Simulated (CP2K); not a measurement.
**C3H2O (propiolaldehyde): PM6**

Aim: the energy change on altering one bond length of C3H2O (propiolaldehyde) at PM6, from 2 runs. 

The results are computed with CP2K 2026.2.

8 further runs of the same task are left out: 4 that didn't finish, 4 set aside as unsound or not needed.

**What is known from experiment.**

Propynal (HC≡C–CHO), free molecule: measured structure, rotational constants and dipole moment

Rotational spectroscopy gives the most precise data. A least-squares fit to Fourier-transform microwave and millimetre-wave lines of the main isotopologue in the gas phase, new lines being combined with literature ones, yields A = 68035.25798 ± 0.00032 MHz, B = 4826.223741 ± 0.000022 MHz and C = 4499.591856 ± 0.000023 MHz (S reduction, Iʳ representation) [2]. An earlier fit tabulated beside it differs by about 1 kHz in A and 0.1 kHz in B and C [2]. The constants belong to the ground vibrational state, and zero-point motion changes them by far more than these uncertainties, so constants computed from an equilibrium geometry need a vibrational correction before comparison.

Electron diffraction on the gas, analysed together with microwave data, gives the individual bond lengths and angles. A reference work lists these thermal-average (r_g) distances from a 1972 study: C≡C 1.211 ± 0.006 Å, C=O 1.214 ± 0.005 Å, C–C 1.4527 ± 0.0023 Å, acetylenic C–H 1.085 ± 0.007 Å and aldehyde C–H 1.130 ± 0.006 Å [1]. The C≡C and C=O lengths differ by less than their uncertainties, whereas the aldehyde C–H bond is clearly longer than the acetylenic one.

The angles from the same study refer to the zero-point average structure: C–C=O is 124.2 ± 0.2°, O=C–H 122.1 ± 0.8° and C≡C–C 178.6 ± 0.3° [1]. The chain is thus slightly bent, with the triple bond anti to C=O [1]. Because distances and angles are averaged differently, they do not form a single consistent geometry.

For the total electric dipole moment, a reference work gives 2.47 D [3], slightly above the usual value of about 2.4 D.

Sources

[1] a printed reference work, on gas-phase structures of small organic molecules
[2] "High Spectral Resolution Observations of Propynal (HCCCHO) towards TMC-1 from the GOTHAM Large Program on the Green Bank Telescope" (2024, arXiv:2409.16435)
[3] a printed reference work, on electric dipole moments of carbon-containing molecules

This is context; the session makes no direct comparison.

### 1 The system as given

C3H2O has 6 atoms, charge 0, and is taken as a singlet. As SMILES, `C#CC=O`. Geometry: relaxed at PBE0-D4/def2-TZVP.

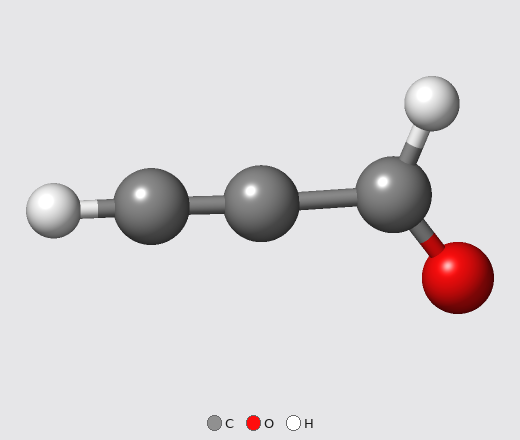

Viewed from a chosen angle; carbon grey, oxygen red, hydrogen white.

### 2 The energy at PM6

Input file molecule.pdb:

```
HETATM    1 C    MOL A   1      -0.362   1.068  -1.032  1.00  0.00           C
HETATM    2 C    MOL A   1      -0.096   0.206  -0.239  1.00  0.00           C
HETATM    3 C    MOL A   1       0.273  -0.795   0.734  1.00  0.00           C
HETATM    4 O    MOL A   1      -0.319  -1.830   0.889  1.00  0.00           O
HETATM    5 H    MOL A   1      -0.613   1.822  -1.742  1.00  0.00           H
HETATM    6 H    MOL A   1       1.160  -0.536   1.342  1.00  0.00           H
END
```

Input file job.inp:

```
&GLOBAL
  PROJECT job
  RUN_TYPE ENERGY
  PRINT_LEVEL MEDIUM
&END GLOBAL

&FORCE_EVAL
  METHOD Quickstep
  &DFT
    # Quickstep
    &QS
      METHOD PM6
      EPS_DEFAULT 1.0E-10
      &SE
        &COULOMB
          CUTOFF [angstrom] 50
          RC_RANGE [angstrom] 0
        &END COULOMB
        &EXCHANGE
          CUTOFF [angstrom] 50
          RC_RANGE [angstrom] 0
        &END EXCHANGE
      &END SE
    &END QS
    &POISSON
      PERIODIC NONE
      POISSON_SOLVER ANALYTIC
    &END POISSON
    &SCF
      SCF_GUESS ATOMIC
      EPS_SCF 1.0E-07
      MAX_SCF 150
      ADDED_MOS 8
      &DIAGONALIZATION
        ALGORITHM STANDARD
      &END DIAGONALIZATION
      &MIXING
        METHOD DIRECT_P_MIXING
        ALPHA 0.4
      &END MIXING
    &END SCF
    &PRINT
      &MOMENTS
        PERIODIC F
        REFERENCE COM
        MAX_MOMENT 1
      &END MOMENTS
      &MO ON
        ENERGIES T
        OCCUPATION_NUMBERS T
        NDIGITS 6
        &EACH
          QS_SCF 0
        &END EACH
        ADD_LAST NUMERIC
      &END MO
      &HIRSHFELD OFF
      &END HIRSHFELD
    &END PRINT
  &END DFT
  # structure
  &SUBSYS
    # vacuum box
    &CELL
      ABC 11.8 13.7 13.1
      PERIODIC NONE
    &END CELL
    &TOPOLOGY
      COORD_FILE_NAME molecule.pdb
      COORD_FILE_FORMAT PDB
      CONN_FILE_FORMAT OFF
      &CENTER_COORDINATES
      &END CENTER_COORDINATES
    &END TOPOLOGY
  &END SUBSYS
&END FORCE_EVAL
```

Run with:

```sh
$ OMP_NUM_THREADS=1 cp2k.psmp -i job.inp -o job.out
```

The program printed:

```text
CP2K| version string:                                       CP2K version 2026.2
 CP2K| Input file name                                                   job.inp

 GLOBAL| Basis set file name                                           BASIS_SET
 GLOBAL| Potential file name                                           POTENTIAL
 GLOBAL| Coordinate file name                                       molecule.pdb
 GLOBAL| Method name                                                        CP2K
 GLOBAL| Project name                                                        job
 GLOBAL| Run type                                                         ENERGY
 GLOBAL| FFT library                                                       FFTW3
 GLOBAL| Diagonalization library                                       ScaLAPACK
 GLOBAL| Global print level                                               MEDIUM
 GLOBAL| Total number of message passing processes                             1
 GLOBAL| Number of threads for this process                                    1
 GLOBAL| CPU model name                                                  UNKNOWN

 CELL| Volume [angstrom^3]:                                          2117.746000
 CELL| Vector a [angstrom]:      11.800     0.000     0.000   |a| =    11.800000
 CELL| Vector b [angstrom]:       0.000    13.700     0.000   |b| =    13.700000
 CELL| Vector c [angstrom]:       0.000     0.000    13.100   |c| =    13.100000
 CELL| Angle (b,c), alpha [degree]:                                    90.000000
 CELL| Angle (a,c), beta  [degree]:                                    90.000000
 CELL| Angle (a,b), gamma [degree]:                                    90.000000
 CELL| Numerically orthorhombic:                                             YES
 CELL| Periodicity                                                          NONE

                                   2008 - 2015

 SEMIEMPIRICAL|                             Coulomb Integral cutoff/taper values
 SEMIEMPIRICAL| Cutoff [a.u.]                                             94.486
 SEMIEMPIRICAL| Taper  [a.u.]                                             94.486
 SEMIEMPIRICAL| Range  [a.u.]                                              0.000

 SEMIEMPIRICAL|                            Exchange Integral cutoff/taper values
 SEMIEMPIRICAL| Cutoff [a.u.]                                             94.486
 SEMIEMPIRICAL| Taper  [a.u.]                                             94.486
 SEMIEMPIRICAL| Range  [a.u.]                                              0.000

 ATOMIC KIND INFORMATION

  1. Atomic kind: C                                     Number of atoms:       3

     Orbital Basis Set                                             Carbon_STO-6G

       Number of orbital shell sets:                                           2
       Number of orbital shells:                                               2
       Number of primitive Cartesian functions:                               12
       Number of Cartesian basis functions:                                    4
       Number of spherical basis functions:                                    4
       Norm type:                                                              2

     AE Potential information for                                         Carbon
       Gaussian exponent of the core charge distribution:               3.373250
       Electronic configuration (s p d ...):                       2   2   0   0

  2. Atomic kind: O                                     Number of atoms:       1

     Orbital Basis Set                                             Oxygen_STO-6G

       Number of orbital shell sets:                                           2
       Number of orbital shells:                                               2
       Number of primitive Cartesian functions:                               12
       Number of Cartesian basis functions:                                    4
       Number of spherical basis functions:                                    4
       Norm type:                                                              2

     AE Potential information for                                         Oxygen
       Gaussian exponent of the core charge distribution:               3.753049
       Electronic configuration (s p d ...):                       2   4   0   0

  3. Atomic kind: H                                     Number of atoms:       2

     Orbital Basis Set                                           Hydrogen_STO-6G

       Number of orbital shell sets:                                           1
       Number of orbital shells:                                               1
       Number of primitive Cartesian functions:                                6
       Number of Cartesian basis functions:                                    1
       Number of spherical basis functions:                                    1
       Norm type:                                                              2

     AE Potential information for                                       Hydrogen
       Gaussian exponent of the core charge distribution:              12.500000
       Electronic configuration (s p d ...):                       1   0   0   0

 MOLECULE KIND INFORMATION

 All atoms are their own molecule, skipping detailed information

 TOTAL NUMBERS AND MAXIMUM NUMBERS

  Total number of            - Atomic kinds:                                   3
                             - Atoms:                                          6
                             - Shell sets:                                    10
                             - Shells:                                        10
                             - Primitive Cartesian functions:                 60
                             - Cartesian basis functions:                     18
                             - Spherical basis functions:                     18

  Maximum angular momentum of the orbital basis functions:                     1

 MODULE QUICKSTEP: ATOMIC COORDINATES IN ANGSTROM

   Atom Kind Element         X             Y             Z       Z(eff)     Mass
      1    1 C     6      5.264500      7.922000      5.718000   4.0000  12.0107
      2    1 C     6      5.530500      7.060000      6.511000   4.0000  12.0107
      3    1 C     6      5.899500      6.059000      7.484000   4.0000  12.0107
      4    2 O     8      5.307500      5.024000      7.639000   6.0000  15.9994
      5    3 H     1      5.013500      8.676000      5.008000   1.0000   1.0079
      6    3 H     1      6.786500      6.318000      8.092000   1.0000   1.0079

 SCF PARAMETERS         Density guess:                                    ATOMIC
                        --------------------------------------------------------
                        max_scf:                                             150
                        max_scf_history:                                       0
                        max_diis:                                              4
                        --------------------------------------------------------
                        eps_scf:                                        1.00E-07
                        eps_scf_history:                                0.00E+00
                        eps_diis:                                       1.00E-01
                        eps_eigval:                                     1.00E-05
                        --------------------------------------------------------
                        level_shift [a.u.]:                             0.000000
                        added MOs                                         8    0
                        --------------------------------------------------------
                        Mixing method:                           DIRECT_P_MIXING
                        --------------------------------------------------------
                        No outer SCF

 PW_GRID| Information for grid number                                          1
 PW_GRID| Cutoff [a.u.]                                                      1.0
 PW_GRID| spherical cutoff:                                                   NO
 PW_GRID|   Bounds   1             -6       5                Points:          12
 PW_GRID|   Bounds   2             -6       5                Points:          12
 PW_GRID|   Bounds   3             -6       5                Points:          12
 PW_GRID| Volume element (a.u.^3)   8.270         Volume (a.u.^3)     14291.2586
 PW_GRID| Grid span                                                    FULLSPACE

 POISSON| Solver                                                        ANALYTIC
 POISSON| Periodicity                                                       NONE

 Extrapolation method: initial_guess

 Number of electrons:                                                         20
 Number of occupied orbitals:                                                 10
 Number of molecular orbitals:                                                18

 Number of orbital functions:                                                 18
 Number of independent orbital functions:                                     18

 SCF WAVEFUNCTION OPTIMIZATION

  Step     Update method      Time    Convergence         Total energy    Change
  ------------------------------------------------------------------------------
     1 P_Mix/Diag. 0.40E+00    0.0     0.88769172       -19.9343469382 -1.99E+01
     2 P_Mix/Diag. 0.40E+00    0.0     0.54323774       -21.6494475284 -1.72E+00
     3 P_Mix/Diag. 0.40E+00    0.0     0.32993993       -22.9004387243 -1.25E+00
     4 P_Mix/Diag. 0.40E+00    0.0     0.20023784       -23.7362122558 -8.36E-01
     5 P_Mix/Diag. 0.40E+00    0.0     0.12164401       -24.2703441046 -5.34E-01
     6 P_Mix/Diag. 0.40E+00    0.0     0.07584543       -24.6034433239 -3.33E-01
     7 DIIS/Diag.  0.48E-02    0.0     0.07332308       -24.8082542790 -2.05E-01
     8 DIIS/Diag.  0.82E-03    0.0     0.00392309       -25.1243298063 -3.16E-01
     9 DIIS/Diag.  0.22E-02    0.0     0.00455261       -25.1242690311  6.08E-05
    10 DIIS/Diag.  0.14E-02    0.0     0.00223191       -25.1243273469 -5.83E-05
    11 DIIS/Diag.  0.15E-03    0.0     0.00028135       -25.1243404254 -1.31E-05
    12 DIIS/Diag.  0.74E-04    0.0     0.00020375       -25.1243406744 -2.49E-07
    13 DIIS/Diag.  0.92E-05    0.0     0.00002336       -25.1243407160 -4.16E-08
    14 DIIS/Diag.  0.47E-05    0.0     0.00001731       -25.1243407171 -1.14E-09
    15 DIIS/Diag.  0.15E-05    0.0     0.00000755       -25.1243407175 -3.19E-10
    16 DIIS/Diag.  0.16E-06    0.0     0.00000029       -25.1243407175 -3.87E-11
    17 DIIS/Diag.  0.92E-07    0.0     0.00000021       -25.1243407175 -1.99E-13
    18 DIIS/Diag.  0.47E-07    0.0     0.00000006       -25.1243407175 -4.97E-14

  *** SCF run converged in    18 steps ***

  Core-core repulsion energy [eV]:                           1040.08439261637022
  Core Hamiltonian energy [eV]:                             -1114.87642510703381
  Two-electron integral energy [eV]:                        -1217.75209383263154
  Electronic energy [eV]:                                   -1723.75247202334958

  Total energy [eV]:                                         -683.66807940697913

  Atomic reference energy [eV]:                               684.55878279892477
  Heat of formation [kcal/mol]:                                20.54010980138658

 MO| EIGENVALUES AND OCCUPATION NUMBERS
 MO|
 MO|  Index      Eigenvalue [a.u.]        Eigenvalue [eV]             Occupation
 MO|      1              -1.190083             -32.383801               2.000000
 MO|      2              -1.007761             -27.422574               2.000000
 MO|      3              -0.893352             -24.309358               2.000000
 MO|      4              -0.707677             -19.256863               2.000000
 MO|      5              -0.624427             -16.991522               2.000000
 MO|      6              -0.567936             -15.454327               2.000000
 MO|      7              -0.561408             -15.276694               2.000000
 MO|      8              -0.442201             -12.032902               2.000000
 MO|      9              -0.440125             -11.976422               2.000000
 MO|     10              -0.391426             -10.651250               2.000000
 MO|     11              -0.018166              -0.494333               0.000000
 MO|     12               0.033664               0.916057               0.000000
 MO|     13               0.060853               1.655899               0.000000
 MO|     14               0.110871               3.016947               0.000000
 MO|     15               0.152835               4.158864               0.000000
 MO|     16               0.169887               4.622847               0.000000
 MO|     17               0.184058               5.008460               0.000000
 MO|     18               0.230688               6.277345               0.000000
 MO| Sum:                                                              20.000000
 MO| E(Fermi):           -0.391426 a.u.        -10.651250 eV
 MO| Band gap:            0.373260 a.u.         10.156917 eV

 POPULATION ANALYSIS

  # Atom   Element   Kind        Atomic population                    Net charge
       1      C         1                 4.074318                     -0.074318
       2      C         1                 4.266695                     -0.266695
       3      C         1                 3.550302                      0.449698
       4      O         2                 6.419816                     -0.419816
       5      H         3                 0.798070                      0.201930
       6      H         3                 0.890799                      0.109201
 # Total charge                          20.000000                     -0.000000

 SE_DIPOLE| Dipole type                                             non-periodic
 SE_DIPOLE| Moment [a.u.]          -0.50724274      -1.10879045       0.27725940
 SE_DIPOLE| Moment [Debye]         -1.28928233      -2.81826393       0.70472302
 SE_DIPOLE| Derivative [a.u.]       0.00000000       0.00000000       0.00000000

 ENERGY| Total FORCE_EVAL ( QS ) energy [hartree]            -25.124340717506602

 MEMORY| Estimated peak process memory [MiB]                                 138

 -------------------------------------------------------------------------------
 ----                             MULTIGRID INFO                            ----
 -------------------------------------------------------------------------------
 total grid count     :           930              cutoff [a.u.]            1.00

 -------------------------------------------------------------------------------
 -                                                                             -
 -                                T I M I N G                                  -
 -                                                                             -
 -------------------------------------------------------------------------------
 SUBROUTINE                       CALLS  ASD         SELF TIME        TOTAL TIME
                                MAXIMUM       AVERAGE  MAXIMUM  AVERAGE  MAXIMUM
 CP2K                                 1  1.0    0.003    0.003    0.032    0.032
 qs_energies                          1  2.0    0.000    0.000    0.025    0.025
 scf_env_do_scf                       1  3.0    0.000    0.000    0.024    0.024
 scf_env_do_scf_inner_loop           18  4.0    0.001    0.001    0.024    0.024
 qs_scf_new_mos                      18  5.0    0.000    0.000    0.017    0.017
 calculate_dm_sparse                 18  6.0    0.000    0.000    0.011    0.011
 cp_dbcsr_plus_fm_fm_t               18  7.0    0.000    0.000    0.010    0.010
 dbcsr_multiply_generic              18  8.0    0.000    0.000    0.008    0.008
 qs_ks_update_qs_env                 18  5.0    0.000    0.000    0.005    0.005
 rebuild_ks_matrix                   18  6.0    0.000    0.000    0.004    0.004
 build_se_fock_matrix                18  7.0    0.000    0.000    0.004    0.004
 make_m2s                            36  9.0    0.000    0.000    0.004    0.004
 build_fock_matrix_coulomb           18  8.0    0.001    0.001    0.004    0.004
 qs_init_subsys                       1  2.0    0.001    0.001    0.003    0.003
 dbcsr_finalize                     319 10.2    0.001    0.001    0.003    0.003
 -------------------------------------------------------------------------------

 -------------------------------------------------------------------------------
```

It took 0.26 s on 1 thread of Arm Neoverse V1, shared host.

(Continued in part 2 of 2.)
